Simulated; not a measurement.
**MnO (Fm-3m): from the first guess to the electronic structure**

What volume does MnO (Fm-3m) take, and is it a metal or an insulator at this level? The pressure is brought towards zero step by step, and the electronic structure follows.

Program: an electronic-structure code. Level of theory: DFT PBE, scalar-relativistic, plane waves, PAW. These are calculated values, not measurements.

Spin polarisation is switched off on purpose; where the compound carries moments, volume, stiffness and gap are then not the real material's.

**What was measured.**

At room temperature MnO is a largely ionic rock-salt crystal ($Fm\bar{3}m$), in which high-spin $\mathrm{Mn^{2+}}$ and $\mathrm{O^{2-}}$ each have six neighbours of the other kind. Its cubic edge is compiled as $4.4448$ Å at 299 K [2] and $0.4445$ nm [1], and the Mn–O distance as $2.22$ Å [10]. Thermal expansion makes this edge roughly 0.3 % longer than near zero temperature, and zero-point motion adds an expansion of comparable size over a static lattice. The oxide can be deficient in manganese, so the compiled values are not fine tests.

The strength of the ionic bonding shows in a compiled lattice energy of $-39.5$ eV relative to free ions [6]. The formation enthalpy from the elements at 298 K is compiled as $-384.928$ kJ/mol [4] and $-92.07$ kcal/mol [5], which agree to about 0.3 kJ/mol. Compiled elastic constants are, in units of $10^{11}$ dyn/cm², $C_{11}=22.4$, $C_{12}=11.4$ and $C_{44}=7.8$ [3], against $22.3$, $12$ and $7.9$ [6]; $C_{12}$ differs most.

The half-filled $3d$ shell gives a compiled effective paramagnetic moment of $5.95\,\mu_B$ [12], which is not the ordered moment. Antiferromagnetic order sets in at a compiled 117 K [8] or 120 K [9]. According to earlier work quoted in [7], the moments form ferromagnetic sheets parallel to (111), coupled antiferromagnetically, and lie in these sheets along $\langle 11\bar{2}\rangle$. As also reported there from earlier work, this spin structure is incompatible with a purely rhombohedral distortion [7].

The polar lattice modes follow this order. Far-infrared reflectivity from a (100) single-crystal platelet gives three transverse modes at 5 K, the lowest near 264 and the highest near 292 cm⁻¹ [7]. A calculation with disordered moments, or with none, would miss this splitting. In the paramagnetic phase at room temperature the longitudinal mode lies at 556 cm⁻¹; the fits left out a range below it where anharmonic effects are strong [7]. A compiled longitudinal frequency of $14.51$ THz [3] is some 13 % lower, unusual beside infrared results, and doubtful.

The static dielectric constant calculated from the fitted modes is $20.75$ at room temperature and $20.6$ at 5 K, the latter summed over all three modes [7]. The electronic part, $\varepsilon_\infty=4.85$, is an average over 5 to 305 K of fits that scatter between 4.7 and 5.0 without a systematic trend [7]. The square of the compiled refractive index, $2.19$ [13], falls within that scatter.

Commercial MnO has an optical gap of $4.13$ eV by UV-vis spectroscopy [14], somewhat above the roughly 3.6 to 3.8 eV usual for the absorption onset. Electron–hole attraction and lattice vibrations both place an optical gap below the static quasiparticle gap.

For a reference MnO sample, the Mn K edge lies at $6545.7\pm0.5$ eV, read at half the step height of the background function because a broad peak alters the slope at the edge [11].

Sources

[1] a printed reference work, on crystal structures of compound semiconductors and lattice constants
[2] a printed reference work, on lattice parameters of rock-salt type crystals
[3] a printed reference work, on interatomic potentials for metal oxide simulations
[4] a printed reference work, on estimating formation enthalpies of binary complex oxides
[5] a printed reference work, on standard thermochemical properties of inorganic compounds
[6] a printed reference work, on interatomic potentials for ionic metal oxides
[7] "Magnetic-order induced phonon splitting in MnO from far-infrared spectroscopy" (2007, arXiv:0707.0820)
[8] a printed reference work, on antiferromagnetic ordering temperatures of transition metal salts
[9] a printed reference work, on magnetic properties of ferrites and antiferromagnets
[10] a printed reference work, on structure and formation heats of inorganic solids
[11] "Structural and paramagnetic properties of dilute Ga1-xMnxN" (2009, arXiv:0912.4216)
[12] a printed reference work, on antiferromagnetic crystals, Néel temperatures and magnetic moments
[13] a printed reference work, on refractive indices of inorganic crystals for identification
[14] "Efficient Water Splitting Cascade Photoanodes with Ligand‐Engineered MnO Cocatalysts" (2018, doi:10.1002/advs.201800727)

The values used for the comparison:

“Magnetic-order induced phonon splitting in MnO from far-infrared spectroscopy”, 2007, arxiv:0707.0820 quotes, for a bulk crystal of MnO at 300 K: lattice constant a 4.4457 Å.

The runs below are set against these values where they give the same quantity.

**1. The structure to begin with**

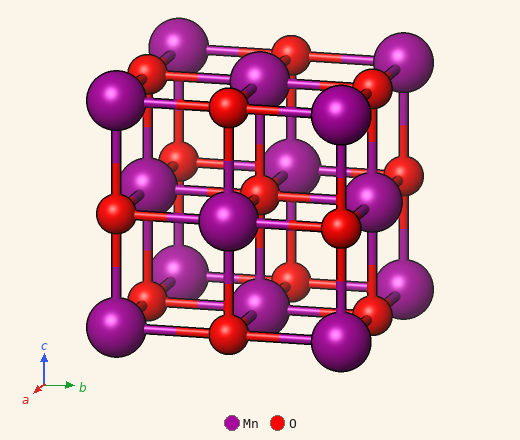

The starting structure, seen slightly off an axis (manganese purple, oxygen red). Atoms on the faces are drawn again on the opposite ones. The cell drawn here is the conventional one.

Coordinates:

```cif
data_structure
_symmetry_space_group_name_H-M 'P 1'
_symmetry_Int_Tables_number 1
_cell_length_a 3.1438
_cell_length_b 3.1438
_cell_length_c 3.1438
_cell_angle_alpha 60.000
_cell_angle_beta 60.000
_cell_angle_gamma 60.000
_cell_volume 21.97
loop_
_atom_site_label
_atom_site_type_symbol
_atom_site_fract_x
_atom_site_fract_y
_atom_site_fract_z
_atom_site_occupancy
Mn1 Mn 0.00000 0.00000 0.00000 1
O1 O 0.50000 0.50000 0.50000 1
```

**2. The first run**

File input.yaml:

```yaml
crystal:
  lattice:
    - [0.0, 2.223, 2.223]
    - [2.223, 0.0, 2.223]
    - [2.223, 2.223, 0.0]
  atoms:
    - { symbol: Mn, position: [0.0, 0.0, 0.0] }
    - { symbol: O, position: [0.5, 0.5, 0.5] }
basis:
  ecutwfc: 420
  ecutrho_ratio: 4
kpoints:
  mp_grid: { grid: [14, 14, 14] }
hamiltonian:
  xc: pbe
scf:
  occupations: { method: gaussian, width: 0.05 }
output:
  forces: true
  stress: true
  eigenvalues: true
```

The run is started by

```sh
$ dft run input.yaml --threads 1 --pin off --max-ram 2560MiB --backend cpu --events-out ev --progress --plain --runs-dir out
```

Standard output (excerpt; [...] marks lines left out):

```text
Warning: RAYON_NUM_THREADS=1 ignored (pool sized by the plan → 1); use --threads N
[...]
Pseudopotentials: kind: paw
Pseudopotential: Mn, paw, valence charge 15, recommended cutoff 420 eV (normal), Mn.paw
Pseudopotential: O, paw, valence charge 6, recommended cutoff 420 eV (normal), O.paw
Functional definition: PBE
[...]
Crystal: 2 atoms, lattice volume = 21.971 Å³
Basis set: ecut = 420 eV, 411 PW (Γ), exchange–correlation on 48×48×48 points (8 copies of the dense FFT grid, shifted against one another)
Bands: 15, of which v1, the nominal top of the filled ones, is band 11 counted from 1 (10 counted from 0)
Symmetry: 48 space group operations
Space group: Fm-3m (ITA 225), of the structure as read, at distance tolerance 2.8e-5 Å
k-points: 104 of 2744
[...]
SCF iter   1: F=—  HF=-4464.005374 eV  |F-HF|=—  |Δ(HF+E_count)|=         —  Δρ=4.55e-3  dr2=8.27e-4  ethr=1.77e-3  ⟨swp⟩=3.6  Hψ=6459  notcnv=0
[...]
SCF iter   6: F=-4464.005713 eV  HF=-4464.005713 eV  |F-HF|=6.58e-10  |Δ(HF+E_count)|=   2.06e-9  Δρ=2.37e-6  dr2=7.34e-10  ethr=3.59e-11  ⟨swp⟩=2.5  Hψ=4934  notcnv=0
[...]
SCF converged after 6 iterations
Free energy (F): -4464.005713 eV
[...]
E sigma→0 (E₀):  -4464.000431 eV
Entropy (-TS):   -0.010564 eV (-5.282 meV/atom)
Fermi energy:    12.887052 eV
[...]
--- Forces (eV/Å), atoms counted from 1 ---
  atom   1  Mn    -0.00000000     0.00000000    -0.00000000
  atom   2  O      0.00000000    -0.00000000     0.00000000
[...]
--- Stress (GPa, compression-positive) ---
      -34.218934       0.000000      -0.000000
        0.000000     -34.218934      -0.000000
        0.000000      -0.000000     -34.218934
  P = ⅓ Tr σ = -34.2189 GPa (-342.189 kbar)
--- Band table (eV; the first three rows and the last of 104) ---
  k-point 0: bands = ["-66.4333", "-35.1832", "-35.1832", "-35.1832", "-7.2899", "9.1408", "9.1408", "9.1408", "11.7500", "11.7500", "11.7500", "12.3080", "12.3080", "13.2459", "27.7405"]
[...]
```

It took 3.5 s on 1 thread of Arm Neoverse N1, shared host; peak memory 0.32 GiB.

Result: volume 10.985 Å³/atom, pressure -34.22 GPa, no gap.

**3. Volume 9.887 Å³/atom**

input.yaml, as its differences from that of step 2:

```diff
@@ -2,5 +2,5 @@
   lattice:
-    - [0.0, 2.223, 2.223]
-    - [2.223, 0.0, 2.223]
-    - [2.223, 2.223, 0.0]
+    - [0.0, 2.146282902, 2.146282902]
+    - [2.146282902, 0.0, 2.146282902]
+    - [2.146282902, 2.146282902, 0.0]
   atoms:
```

The run is started by

```sh
$ dft run input.yaml --threads 1 --pin off --max-ram 2560MiB --backend cpu --events-out ev --progress --plain --runs-dir out
```

Standard output (excerpt; [...] marks lines left out):

```text
Warning: RAYON_NUM_THREADS=1 ignored (pool sized by the plan → 1); use --threads N
[...]
Pseudopotentials: kind: paw
Pseudopotential: Mn, paw, valence charge 15, recommended cutoff 420 eV (normal), Mn.paw
Pseudopotential: O, paw, valence charge 6, recommended cutoff 420 eV (normal), O.paw
Functional definition: PBE
[...]
Crystal: 2 atoms, lattice volume = 19.774 Å³
Basis set: ecut = 420 eV, 387 PW (Γ), exchange–correlation on 48×48×48 points (8 copies of the dense FFT grid, shifted against one another)
Bands: 15, of which v1, the nominal top of the filled ones, is band 11 counted from 1 (10 counted from 0)
Symmetry: 48 space group operations
Space group: Fm-3m (ITA 225), of the structure as read, at distance tolerance 2.7e-5 Å
k-points: 104 of 2744
[...]
SCF iter   1: F=—  HF=-4464.416784 eV  |F-HF|=—  |Δ(HF+E_count)|=         —  Δρ=3.17e-3  dr2=1.67e-3  ethr=1.77e-3  ⟨swp⟩=3.6  Hψ=6474  notcnv=0
[...]
SCF iter   6: F=-4464.417019 eV  HF=-4464.417019 eV  |F-HF|=1.81e-9  |Δ(HF+E_count)|=   1.60e-8  Δρ=3.89e-6  dr2=1.58e-9  ethr=2.05e-10  ⟨swp⟩=2.2  Hψ=5402  notcnv=0
[...]
SCF converged after 6 iterations
Free energy (F): -4464.417019 eV
[...]
E sigma→0 (E₀):  -4464.412499 eV
Entropy (-TS):   -0.009041 eV (-4.521 meV/atom)
Fermi energy:    14.907191 eV
[...]
--- Forces (eV/Å), atoms counted from 1 ---
  atom   1  Mn    -0.00000000    -0.00000000     0.00000000
  atom   2  O      0.00000000    -0.00000000     0.00000000
[...]
--- Stress (GPa, compression-positive) ---
      -24.539224       0.000000      -0.000000
        0.000000     -24.539224       0.000000
        0.000000      -0.000000     -24.539224
  P = ⅓ Tr σ = -24.5392 GPa (-245.392 kbar)
--- Band table (eV; the first three rows and the last of 104) ---
  k-point 0: bands = ["-64.4867", "-33.2306", "-33.2306", "-33.2306", "-6.1445", "10.7101", "10.7101", "10.7101", "13.5359", "13.5359", "13.5359", "14.1904", "14.1904", "15.7410", "30.0408"]
[...]
```

Wall time 3.5 s (1 thread of Arm Neoverse N1, shared host); peak memory 0.31 GiB.

This gives: volume 9.887 Å³/atom, pressure -24.54 GPa, metallic.

**4. Volume 8.898 Å³/atom**

input.yaml, as its differences from that of step 3:

```diff
@@ -2,5 +2,5 @@
   lattice:
-    - [0.0, 2.146282902, 2.146282902]
-    - [2.146282902, 0.0, 2.146282902]
-    - [2.146282902, 2.146282902, 0.0]
+    - [0.0, 2.0722133582, 2.0722133582]
+    - [2.0722133582, 0.0, 2.0722133582]
+    - [2.0722133582, 2.0722133582, 0.0]
   atoms:
```

The run is started by

```sh
$ dft run input.yaml --threads 1 --pin off --max-ram 2560MiB --backend cpu --events-out ev --progress --plain --runs-dir out
```

Standard output (excerpt; [...] marks lines left out):

```text
Warning: RAYON_NUM_THREADS=1 ignored (pool sized by the plan → 1); use --threads N
[...]
Pseudopotentials: kind: paw
Pseudopotential: Mn, paw, valence charge 15, recommended cutoff 420 eV (normal), Mn.paw
Pseudopotential: O, paw, valence charge 6, recommended cutoff 420 eV (normal), O.paw
Functional definition: PBE
[...]
Crystal: 2 atoms, lattice volume = 17.796 Å³
Basis set: ecut = 420 eV, 331 PW (Γ), exchange–correlation on 40×40×40 points (8 copies of the dense FFT grid, shifted against one another)
Bands: 15, of which v1, the nominal top of the filled ones, is band 11 counted from 1 (10 counted from 0)
Symmetry: 48 space group operations
Space group: Fm-3m (ITA 225), of the structure as read, at distance tolerance 2.6e-5 Å
k-points: 104 of 2744
[...]
SCF iter   1: F=—  HF=-4464.623296 eV  |F-HF|=—  |Δ(HF+E_count)|=         —  Δρ=4.35e-3  dr2=2.39e-3  ethr=1.77e-3  ⟨swp⟩=3.4  Hψ=6506  notcnv=0
[...]
SCF iter   6: F=-4464.623626 eV  HF=-4464.623626 eV  |F-HF|=2.86e-10  |Δ(HF+E_count)|=  9.71e-10  Δρ=1.77e-6  dr2=3.24e-10  ethr=1.71e-11  ⟨swp⟩=2.2  Hψ=5130  notcnv=0
[...]
SCF converged after 6 iterations
Free energy (F): -4464.623626 eV
[...]
E sigma→0 (E₀):  -4464.619829 eV
Entropy (-TS):   -0.007594 eV (-3.797 meV/atom)
Fermi energy:    17.120537 eV
[...]
--- Forces (eV/Å), atoms counted from 1 ---
  atom   1  Mn    -0.00000000     0.00000000    -0.00000000
  atom   2  O      0.00000000    -0.00000000     0.00000000
[...]
--- Stress (GPa, compression-positive) ---
       -7.057190       0.000000       0.000000
       -0.000000      -7.057190       0.000000
        0.000000      -0.000000      -7.057190
  P = ⅓ Tr σ = -7.0572 GPa (-70.572 kbar)
--- Band table (eV; the first three rows and the last of 104) ---
  k-point 0: bands = ["-62.3630", "-31.0962", "-31.0962", "-31.0962", "-4.8834", "12.4540", "12.4540", "12.4540", "15.4716", "15.4716", "15.4716", "16.2401", "16.2401", "18.5559", "32.5186"]
[...]
```

Wall time 2.8 s (1 thread of Arm Neoverse N1, shared host); peak memory 0.3 GiB.

Read off: volume 8.898 Å³/atom, pressure -7.06 GPa, a metal on this mesh.

**5. Next volume: 8.622 Å³/atom**

input.yaml, as its differences from that of step 4:

```diff
@@ -2,5 +2,5 @@
   lattice:
-    - [0.0, 2.0722133582, 2.0722133582]
-    - [2.0722133582, 0.0, 2.0722133582]
-    - [2.0722133582, 2.0722133582, 0.0]
+    - [0.0, 2.0505518974, 2.0505518974]
+    - [2.0505518974, 0.0, 2.0505518974]
+    - [2.0505518974, 2.0505518974, 0.0]
   atoms:
```

The run is started by

```sh
$ dft run input.yaml --threads 1 --pin off --max-ram 2560MiB --backend cpu --events-out ev --progress --plain --runs-dir out
```

Standard output (excerpt; [...] marks lines left out):

```text
Warning: RAYON_NUM_THREADS=1 ignored (pool sized by the plan → 1); use --threads N
[...]
Pseudopotentials: kind: paw
Pseudopotential: Mn, paw, valence charge 15, recommended cutoff 420 eV (normal), Mn.paw
Pseudopotential: O, paw, valence charge 6, recommended cutoff 420 eV (normal), O.paw
Functional definition: PBE
[...]
Crystal: 2 atoms, lattice volume = 17.244 Å³
Basis set: ecut = 420 eV, 331 PW (Γ), exchange–correlation on 40×40×40 points (8 copies of the dense FFT grid, shifted against one another)
Bands: 15, of which v1, the nominal top of the filled ones, is band 11 counted from 1 (10 counted from 0)
Symmetry: 48 space group operations
Space group: Fm-3m (ITA 225), of the structure as read, at distance tolerance 2.6e-5 Å
k-points: 104 of 2744
[...]
SCF iter   1: F=—  HF=-4464.635372 eV  |F-HF|=—  |Δ(HF+E_count)|=         —  Δρ=3.97e-3  dr2=1.60e-3  ethr=1.77e-3  ⟨swp⟩=3.5  Hψ=6502  notcnv=0
[...]
SCF iter   6: F=-4464.635834 eV  HF=-4464.635834 eV  |F-HF|=1.04e-10  |Δ(HF+E_count)|=   4.02e-9  Δρ=1.44e-6  dr2=1.10e-10  ethr=5.10e-11  ⟨swp⟩=2.5  Hψ=5195  notcnv=0
[...]
SCF converged after 6 iterations
Free energy (F): -4464.635834 eV
[...]
E sigma→0 (E₀):  -4464.632245 eV
Entropy (-TS):   -0.007179 eV (-3.590 meV/atom)
Fermi energy:    17.822165 eV
[...]
--- Forces (eV/Å), atoms counted from 1 ---
  atom   1  Mn    -0.00000000    -0.00000000    -0.00000000
  atom   2  O      0.00000000    -0.00000000     0.00000000
[...]
--- Stress (GPa, compression-positive) ---
        0.197693      -0.000000       0.000000
       -0.000000       0.197693       0.000000
        0.000000      -0.000000       0.197693
  P = ⅓ Tr σ = 0.1977 GPa (1.977 kbar)
--- Band table (eV; the first three rows and the last of 104) ---
  k-point 0: bands = ["-61.6922", "-30.4208", "-30.4208", "-30.4208", "-4.4806", "13.0118", "13.0118", "13.0118", "16.0810", "16.0810", "16.0810", "16.8873", "16.8873", "19.4644", "33.2960"]
[...]
```

Run time: 2.8 s. Hardware: 1 thread of Arm Neoverse N1, shared host; peak memory 0.3 GiB.

This gives: volume 8.622 Å³/atom, pressure 0.20 GPa, a metal on this mesh.

**6. Next volume: 8.629 Å³/atom**

input.yaml, as its differences from that of step 5:

```diff
@@ -2,5 +2,5 @@
   lattice:
-    - [0.0, 2.0505518974, 2.0505518974]
-    - [2.0505518974, 0.0, 2.0505518974]
-    - [2.0505518974, 2.0505518974, 0.0]
+    - [0.0, 2.0511003835, 2.0511003835]
+    - [2.0511003835, 0.0, 2.0511003835]
+    - [2.0511003835, 2.0511003835, 0.0]
   atoms:
```

The run is started by

```sh
$ dft run input.yaml --threads 1 --pin off --max-ram 2560MiB --backend cpu --events-out ev --progress --plain --runs-dir out
```

Standard output (excerpt; [...] marks lines left out):

```text
Warning: RAYON_NUM_THREADS=1 ignored (pool sized by the plan → 1); use --threads N
[...]
Pseudopotentials: kind: paw
Pseudopotential: Mn, paw, valence charge 15, recommended cutoff 420 eV (normal), Mn.paw
Pseudopotential: O, paw, valence charge 6, recommended cutoff 420 eV (normal), O.paw
Functional definition: PBE
[...]
Crystal: 2 atoms, lattice volume = 17.258 Å³
Basis set: ecut = 420 eV, 331 PW (Γ), exchange–correlation on 40×40×40 points (8 copies of the dense FFT grid, shifted against one another)
Bands: 15, of which v1, the nominal top of the filled ones, is band 11 counted from 1 (10 counted from 0)
Symmetry: 48 space group operations
Space group: Fm-3m (ITA 225), of the structure as read, at distance tolerance 2.6e-5 Å
k-points: 104 of 2744
[...]
SCF iter   1: F=—  HF=-4464.635339 eV  |F-HF|=—  |Δ(HF+E_count)|=         —  Δρ=3.98e-3  dr2=1.62e-3  ethr=1.77e-3  ⟨swp⟩=3.5  Hψ=6502  notcnv=0
[...]
SCF iter   6: F=-4464.635798 eV  HF=-4464.635798 eV  |F-HF|=1.27e-10  |Δ(HF+E_count)|=   3.95e-9  Δρ=1.44e-6  dr2=1.01e-10  ethr=4.93e-11  ⟨swp⟩=2.6  Hψ=5218  notcnv=0
[...]
SCF converged after 6 iterations
Free energy (F): -4464.635798 eV
[...]
E sigma→0 (E₀):  -4464.632203 eV
Entropy (-TS):   -0.007190 eV (-3.595 meV/atom)
Fermi energy:    17.804075 eV
[...]
--- Forces (eV/Å), atoms counted from 1 ---
  atom   1  Mn    -0.00000000     0.00000000     0.00000000
  atom   2  O      0.00000000    -0.00000000     0.00000000
[...]
--- Stress (GPa, compression-positive) ---
       -0.000144       0.000000      -0.000000
       -0.000000      -0.000144      -0.000000
        0.000000       0.000000      -0.000144
  P = ⅓ Tr σ = -0.0001 GPa (-0.001 kbar)
--- Band table (eV; the first three rows and the last of 104) ---
  k-point 0: bands = ["-61.7094", "-30.4382", "-30.4382", "-30.4382", "-4.4910", "12.9974", "12.9974", "12.9974", "16.0654", "16.0654", "16.0654", "16.8707", "16.8707", "19.4408", "33.2760"]
[...]
```

It took 2.8 s on 1 thread of Arm Neoverse N1, shared host; peak memory 0.3 GiB.

This gives: volume 8.629 Å³/atom, pressure 0.00 GPa, metallic.

**7. The volume search in one table**

| step | level | mesh | relaxed | volume (Å³/atom) | pressure (GPa) |
| --- | --- | --- | --- | --- | --- |
| 2 | PBE | 14×14×14 | nothing | 10.985 | -34.22 |
| 3 | PBE | 14×14×14 | nothing | 9.887 | -24.54 |
| 4 | PBE | 14×14×14 | nothing | 8.898 | -7.06 |
| 5 | PBE | 14×14×14 | nothing | 8.622 | 0.20 |
| 6 | PBE | 14×14×14 | nothing | 8.629 | 0.00 |

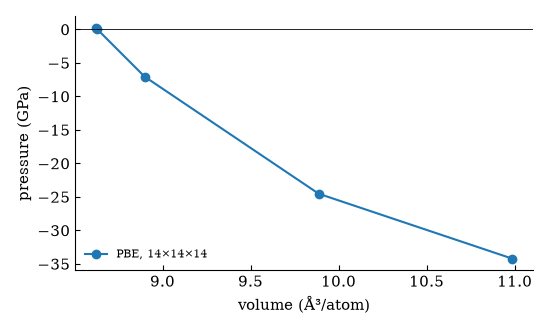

Pressure against volume, run by run.

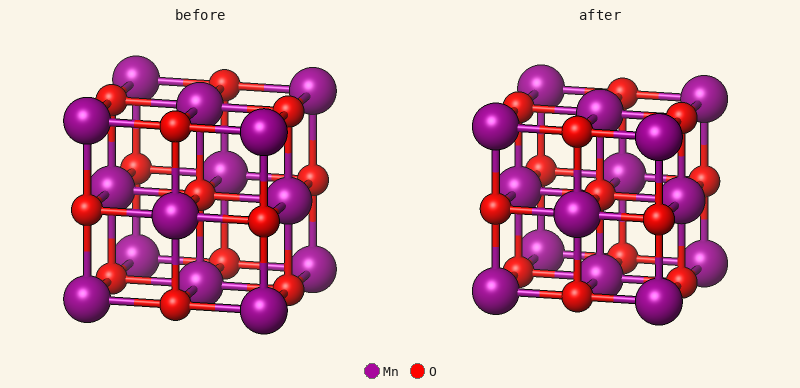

The structure before (left) and after (right), at one scale. Drawn in the start's conventional cell.

The cell before and after:

| cell as typed | before | after | change |
| --- | --- | --- | --- |
| a (Å) | 3.144 | 2.901 | -7.7 % |
| b (Å) | 3.144 | 2.901 | -7.7 % |
| c (Å) | 3.144 | 2.901 | -7.7 % |
| volume (Å³/atom) | 10.985 | 8.629 | -21.5 % |
| shortest distance (Å) | 2.223 | 2.051 | -7.7 % |
| space group | Fm-3m | Fm-3m | same |

(Part 1 of 2 ends here.)
